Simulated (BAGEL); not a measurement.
# HBr (hydrogen bromide): a chain of runs

We compute the energy (HF/def2-SVP), then the energy (NEVPT2(2,2)/def2-SVP), then the energy (CASPT2(2,2)/def2-SVP) of HBr (hydrogen bromide). 

The results are computed with BAGEL 1.2.2.

1 further run of the same task is left out (set aside as unsound or not needed).

**Experimental background.**

Compiled equilibrium bond lengths of gaseous HBr are 0.1414 nm from spectroscopy [12] and 1.4145 Å from microwave spectroscopy [14]; a bond length of 1.41 Å is also tabulated [13]. Rotational constants were obtained from infrared line positions of the gas in an absorption cell, with a grating spectrometer that fully separated the lines of the two bromine isotopes [8]. For H⁷⁹Br, B₀ is 8.3516 ± 0.0001 cm⁻¹ and B₁ is 8.1190 ± 0.0001 cm⁻¹; for H⁸¹Br they are 8.3490 ± 0.0002 and 8.1165 ± 0.0002 cm⁻¹ [8]. The derived equilibrium constant of H⁷⁹Br, Bₑ = 8.4678 ± 0.0001 cm⁻¹ [8], is the one that corresponds to a calculated minimum-energy geometry. A compiled B of 8.46 cm⁻¹ [7] lies close to this equilibrium constant and well above B₀. The same infrared study places the fundamental of H⁷⁹Br at 2558.939 ± 0.001 cm⁻¹, and the first overtone at 5027.378 cm⁻¹ for H⁷⁹Br and 5026.636 cm⁻¹ for H⁸¹Br [8]. It also quotes a third overtone of H⁷⁹Br at 9694.495 cm⁻¹ from earlier photographic work [8]. Anharmonic analysis of the band centres gives a harmonic frequency ωₑ of 2649.855 cm⁻¹ for H⁷⁹Br [8]. Anharmonicity thus lowers the fundamental by about 91 cm⁻¹, and a harmonic calculation belongs beside ωₑ. Of the compiled stretching frequencies, 2558 cm⁻¹ for the vapour [18] matches the fundamental and 2650 cm⁻¹ [12] the harmonic value.

The compiled dissociation energies are 87.5 kcal/mol at 298 K [1], 87 kcal/mol [3] and 362 kJ/mol [2], which agree to within about 4 kJ/mol. A static well depth computed without spin-orbit coupling lies higher than the dissociation energy at absolute zero for two reasons: the zero-point energy of the molecule takes away about 16 kJ/mol, and the spin-orbit stabilisation of the free bromine atom about 15 kJ/mol more. At 298 K, thermal enthalpy restores about 4 kJ/mol. The enthalpy of formation of the gas from the elements is compiled as −36.2 kJ/mol [4, 5] and as −8.66 kcal/mol [6], the same value in different units; at 298 K the reference state of bromine is the liquid, so a calculation that starts from gaseous Br₂ must also include its vaporisation. The permanent dipole moment is compiled as 2.74 × 10⁻³⁰ C m [9], 0.82 D [10] and 0.827 D [11], which agree to about one per cent. Mean polarisability volumes are 3.49 Å³ from molar refraction [16], 3.58 × 10⁻²⁴ cm³ in an older compilation [15] and 3.61 × 10⁻²⁴ cm³ [17]; 1 Å³ equals 10⁻²⁴ cm³, so these values span 0.12 Å³. For the deuterated molecule DBr, the magnitude of the ⁷⁹Br nuclear quadrupole coupling is compiled as 533 MHz [19]. Comparison with a computed electric field gradient also requires the quadrupole moment of the ⁷⁹Br nucleus.

Sources

[1] a printed reference work, on bond dissociation energies of gaseous molecules
[2] a printed reference work, on chemical bonds, bond energies and intermolecular forces
[3] a printed reference work, on electronegativity, bond polarity and oxidation numbers
[4] a printed reference work, on thermochemical and physical properties of inorganic compounds
[5] a printed reference work, on standard thermodynamic data of elements and compounds
[6] a printed reference work, on heats and free energies of formation of compounds
[7] a printed reference work, on rotational energy levels and spectroscopy of linear molecules
[8] "Infrared Spectrum of Hydrobromic Aid" (1960, doi:10.6028/jres.064A.039)
[9] a printed reference work, on preparation and properties of halogens and hydrogen halides
[10] a printed reference work, on bond lengths and dipole moments of small molecules
[11] a printed reference work, on permittivity and dipole moments of gases
[12] a printed reference work, on molecular spectroscopy data for small molecules
[13] a printed reference work, on bond energies and bond lengths of simple molecules
[14] a printed reference work, on bond lengths and angles of gas-phase inorganic molecules
[15] a printed reference work, on heats of formation and intermolecular forces of molecules
[16] a printed reference work, on dipole moments and polarizabilities of small molecules
[17] a printed reference work, on molecular dipole moments, polarizabilities and electron affinities
[18] a printed reference work, on XH stretching frequencies of simple hydrides
[19] a printed reference work, on nuclear quadrupole coupling in diatomic halides

This is context; the session makes no direct comparison.

## Step 1: Starting point

HBr has 2 atoms, charge 0, and is taken as a singlet. SMILES: `Br`. Geometry: relaxed at PBE0-D4/def2-TZVP.

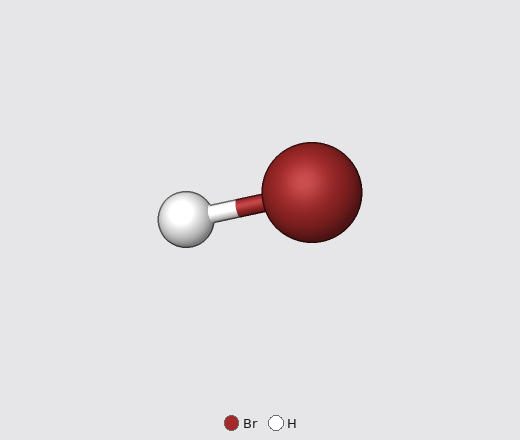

The structure, seen from a chosen angle (bromine red, hydrogen white).

## Step 2: A single-point energy at HF/def2-SVP (density fitting with svp-jkfit) (run 1)

The input, input.json:

```json
{ "bagel" : [

{
  "title" : "molecule",
  "basis" : "svp",
  "df_basis" : "svp-jkfit",
  "geometry" : [
    { "atom" : "Br", "xyz" : [    -1.13996217,     0.41189982,    -0.57648174 ] },
    { "atom" : "H", "xyz" : [     1.13992059,    -0.41188471,     0.57646095 ] }
  ]
},

{
  "title" : "hf"
},

{
  "title" : "print",
  "file" : "orbitals.molden",
  "orbitals" : true
}

]}
```

Run with:

```console
$ BAGEL_NUM_THREADS=1 BAGEL input.json > input.out
```

The program printed:

```text
* using 1 threads per process

  ===============================================================
  ===============================================================

  *** Geometry ***

  { "atom" : "Br", "xyz" : [     -1.139962,      0.411900,     -0.576482 ] },
  { "atom" : "H", "xyz" : [      1.139921,     -0.411885,      0.576461 ] },

  Number of auxiliary basis functions:      284

  Since a DF basis is specified, we compute 2- and 3-index integrals:
    o Being stored without compression. Storage requirement is 0.003 GB

  Number of basis functions:       37
  Number of electrons      :       36

    * METHOD: MOLECULE                             0.06

  *** RHF ***

  === Nuclear Repulsion ===
    13.0385126122

      * DIIS with orbital gradients will be used.

  === RHF iteration (svp) ===
      0      -2572.66853068          0.00966636           0.01
      1      -2572.68317535          0.00365375           0.01
      2      -2572.68466358          0.00111073           0.01
      3      -2572.68486516          0.00025706           0.01
      4      -2572.68487672          0.00004696           0.01
      5      -2572.68487724          0.00000822           0.01
      6      -2572.68487726          0.00000161           0.01
      7      -2572.68487726          0.00000027           0.01
      8      -2572.68487726          0.00000006           0.01
      9      -2572.68487726          0.00000001           0.01
     10      -2572.68487726          0.00000000           0.01
    * SCF iteration converged.

    * Permanent dipole moment:
           (   -0.376826,     0.136158,    -0.190562) a.u.

    * METHOD: HF                                   0.18

    * METHOD: PRINT                                0.00

  ===============================================================
```

It took 0.36 s on 1 thread of Arm Neoverse V1, shared host; peak memory 0.14 GiB.

## Step 3: A single-point energy at NEVPT2(2,2)/def2-SVP (density fitting with svp-jkfit) (run 2)

The input, calc.json:

```json
{ "bagel": [

{
  "title": "molecule",
  "basis": "svp",
  "df_basis": "svp-jkfit",
  "angstrom": false,
  "geometry": [
    { "atom": "Br", "xyz": [    -1.13996217,     0.41189982,    -0.57648174 ] },
    { "atom": "H", "xyz": [     1.13992059,    -0.41188471,     0.57646095 ] }
  ]
},

{
  "title": "hf"
},

{
  "title": "casscf",
  "nstate": 1,
  "nact": 2,
  "nclosed": 17,
  "active": [16, 19],
  "maxiter": 200,
  "natocc": true
},

{
  "title": "nevpt2",
  "nstate": 1,
  "nact": 2,
  "nclosed": 17,
  "active": [16, 19],
  "maxiter": 200,
  "natocc": true,
  "ncore": 9
},

{
  "title": "print",
  "file": "orbitals.molden",
  "orbitals": true
}

]}
```

Run with:

```console
$ BAGEL_NUM_THREADS=1 BAGEL calc.json > calc.out
```

The program printed:

```text
* using 1 threads per process

  ===============================================================
  ===============================================================

  *** Geometry ***

  { "atom" : "Br", "xyz" : [     -1.139962,      0.411900,     -0.576482 ] },
  { "atom" : "H", "xyz" : [      1.139921,     -0.411885,      0.576461 ] },

  Number of auxiliary basis functions:      284

  Since a DF basis is specified, we compute 2- and 3-index integrals:
    o Being stored without compression. Storage requirement is 0.003 GB

  Number of basis functions:       37
  Number of electrons      :       36

    * METHOD: MOLECULE                             0.06

  *** RHF ***

  === Nuclear Repulsion ===
    13.0385126122

      * DIIS with orbital gradients will be used.

[... 6 lines left out ...]
    * SCF iteration converged.
[... 1 line left out ...]
    * Permanent dipole moment:
[... 27 lines left out ...]
    * Second-order optimization converged. *
[... 1 line left out ...]
     guess   0:   closed 1.                   open ..

  === FCI iteration ===

      0  0     -2572.68448288     7.25e-02      0.00
      1  0     -2572.70174562     3.52e-03      0.00
      2  0 *   -2572.70181278     3.91e-16      0.00

     * ci vector, state   0, <S^2> = 0.0000
       2.     0.9929302294
       .2    -0.1186994506

    * METHOD: CASSCF                               0.38

    * freezing 9 orbitals

  === DF-NEVPT2 calculation ===

    * 3-index integral transformation done
    * assembly done

      NEVPT2 correlation energy:   -0.2252868675      0.01

          (+0)     -0.1664069208
          (+0)'    -0.0149702260
          (+1)     -0.0092081698
          (+1)'    -0.0000000000
          (+2)     -0.0008136342
          (-1)     -0.0272639477
          (-1)'     0.0000000000
          (-2)     -0.0066239691

      NEVPT2 total energy:       -2572.9270996456

    * METHOD: NEVPT2                               0.03

    * METHOD: PRINT                                0.00

  ===============================================================
```

Run time: 0.78 s. Hardware: 1 thread of Arm Neoverse V1, shared host; peak memory 0.14 GiB.

## Step 4: The energy at CASPT2(2,2)/def2-SVP (density fitting with svp-jkfit) (run 3)

The input, job.json:

```json
{ "bagel" : [

{
  "title" : "molecule",
  "basis" : "svp",
  "df_basis" : "svp-jkfit",
  "angstrom" : false,
  "geometry" : [
    { "atom" : "Br", "xyz" : [ -1.13996217,  0.41189982, -0.57648174 ] },
    { "atom" : "H", "xyz" : [  1.13992059, -0.41188471,  0.57646095 ] }
  ]
},
{ "title" : "hf" },
{ "title" : "casscf", "nstate" : 1, "nact" : 2, "nclosed" : 17, "active" : [16, 19], "maxiter" : 200, "natocc" : true },
{ "title" : "print", "file" : "orbitals.molden", "orbitals" : true },
{ "title" : "smith", "method" : "caspt2", "ms" : true, "xms" : true, "sssr" : true, "shift" : 0.2, "shift_imag" : true, "ncore" : 9 }

]}
```

Run with:

```console
$ BAGEL_NUM_THREADS=1 BAGEL job.json > job.out
```

The program printed:

```text
* using 1 threads per process

  ===============================================================
  ===============================================================

  *** Geometry ***

  { "atom" : "Br", "xyz" : [     -1.139962,      0.411900,     -0.576482 ] },
  { "atom" : "H", "xyz" : [      1.139921,     -0.411885,      0.576461 ] },

  Number of auxiliary basis functions:      284

  Since a DF basis is specified, we compute 2- and 3-index integrals:
    o Being stored without compression. Storage requirement is 0.003 GB

  Number of basis functions:       37
  Number of electrons      :       36

    * METHOD: MOLECULE                             0.06

  *** RHF ***

  === Nuclear Repulsion ===
    13.0385126122

      * DIIS with orbital gradients will be used.

[... 6 lines left out ...]
    * SCF iteration converged.
[... 1 line left out ...]
    * Permanent dipole moment:
[... 27 lines left out ...]
    * Second-order optimization converged. *
[... 9 lines left out ...]
     * ci vector, state   0, <S^2> = 0.0000
[... 16 lines left out ...]
    * Zeroth order energy : state  0       -1.1766328405
[... 4 lines left out ...]
       #      aibj      arbs      arbi      airj      risj      airs      arst      rist         Etot      error   time
[... 2 lines left out ...]
       0  -0.16638  -0.00776  -0.02755  -0.00965  -0.00106  -0.01351  -0.00000   0.00000   -0.2259035  0.0027532   0.01
       1  -0.16647  -0.00781  -0.02764  -0.00980  -0.00113  -0.01382  -0.00000  -0.00000   -0.2266758  0.0005357   0.01
       2  -0.16647  -0.00781  -0.02763  -0.00982  -0.00114  -0.01384  -0.00000  -0.00000   -0.2267038  0.0000997   0.01
       3  -0.16647  -0.00781  -0.02763  -0.00981  -0.00114  -0.01384  -0.00000  -0.00000   -0.2267047  0.0000186   0.01
       4  -0.16647  -0.00781  -0.02763  -0.00981  -0.00114  -0.01384   0.00000   0.00000   -0.2267047  0.0000027   0.01
       5  -0.16647  -0.00781  -0.02763  -0.00981  -0.00114  -0.01384   0.00000   0.00000   -0.2267048  0.0000004   0.01

      ------------------------------------------------------------------------------------------------------------------

    * CASPT2 energy : state  0    -2572.9293051823
        w/o shift correction      -2572.9285175289
        reference weight              0.9471911655

    * METHOD: SMITH                                0.07

  ===============================================================
```

Run time: 0.8 s. Hardware: 1 thread of Arm Neoverse V1, shared host; peak memory 0.14 GiB.

## Step 5: What came out

| quantity | value |
| --- | --- |
| run 1, HF/def2-SVP: total energy | -2572.68488 Eh |
| run 1, HF/def2-SVP: dipole moment | 1.13 D |
| run 1, HF/def2-SVP: HOMO energy | -11.67 eV |
| run 1, HF/def2-SVP: LUMO energy | 3.64 eV |
| run 1, HF/def2-SVP: HOMO–LUMO gap | 15.31 eV |
| run 2, NEVPT2(2,2)/def2-SVP: total energy | -2572.92710 Eh |
| run 3, CASPT2(2,2)/def2-SVP: total energy | -2572.92931 Eh |
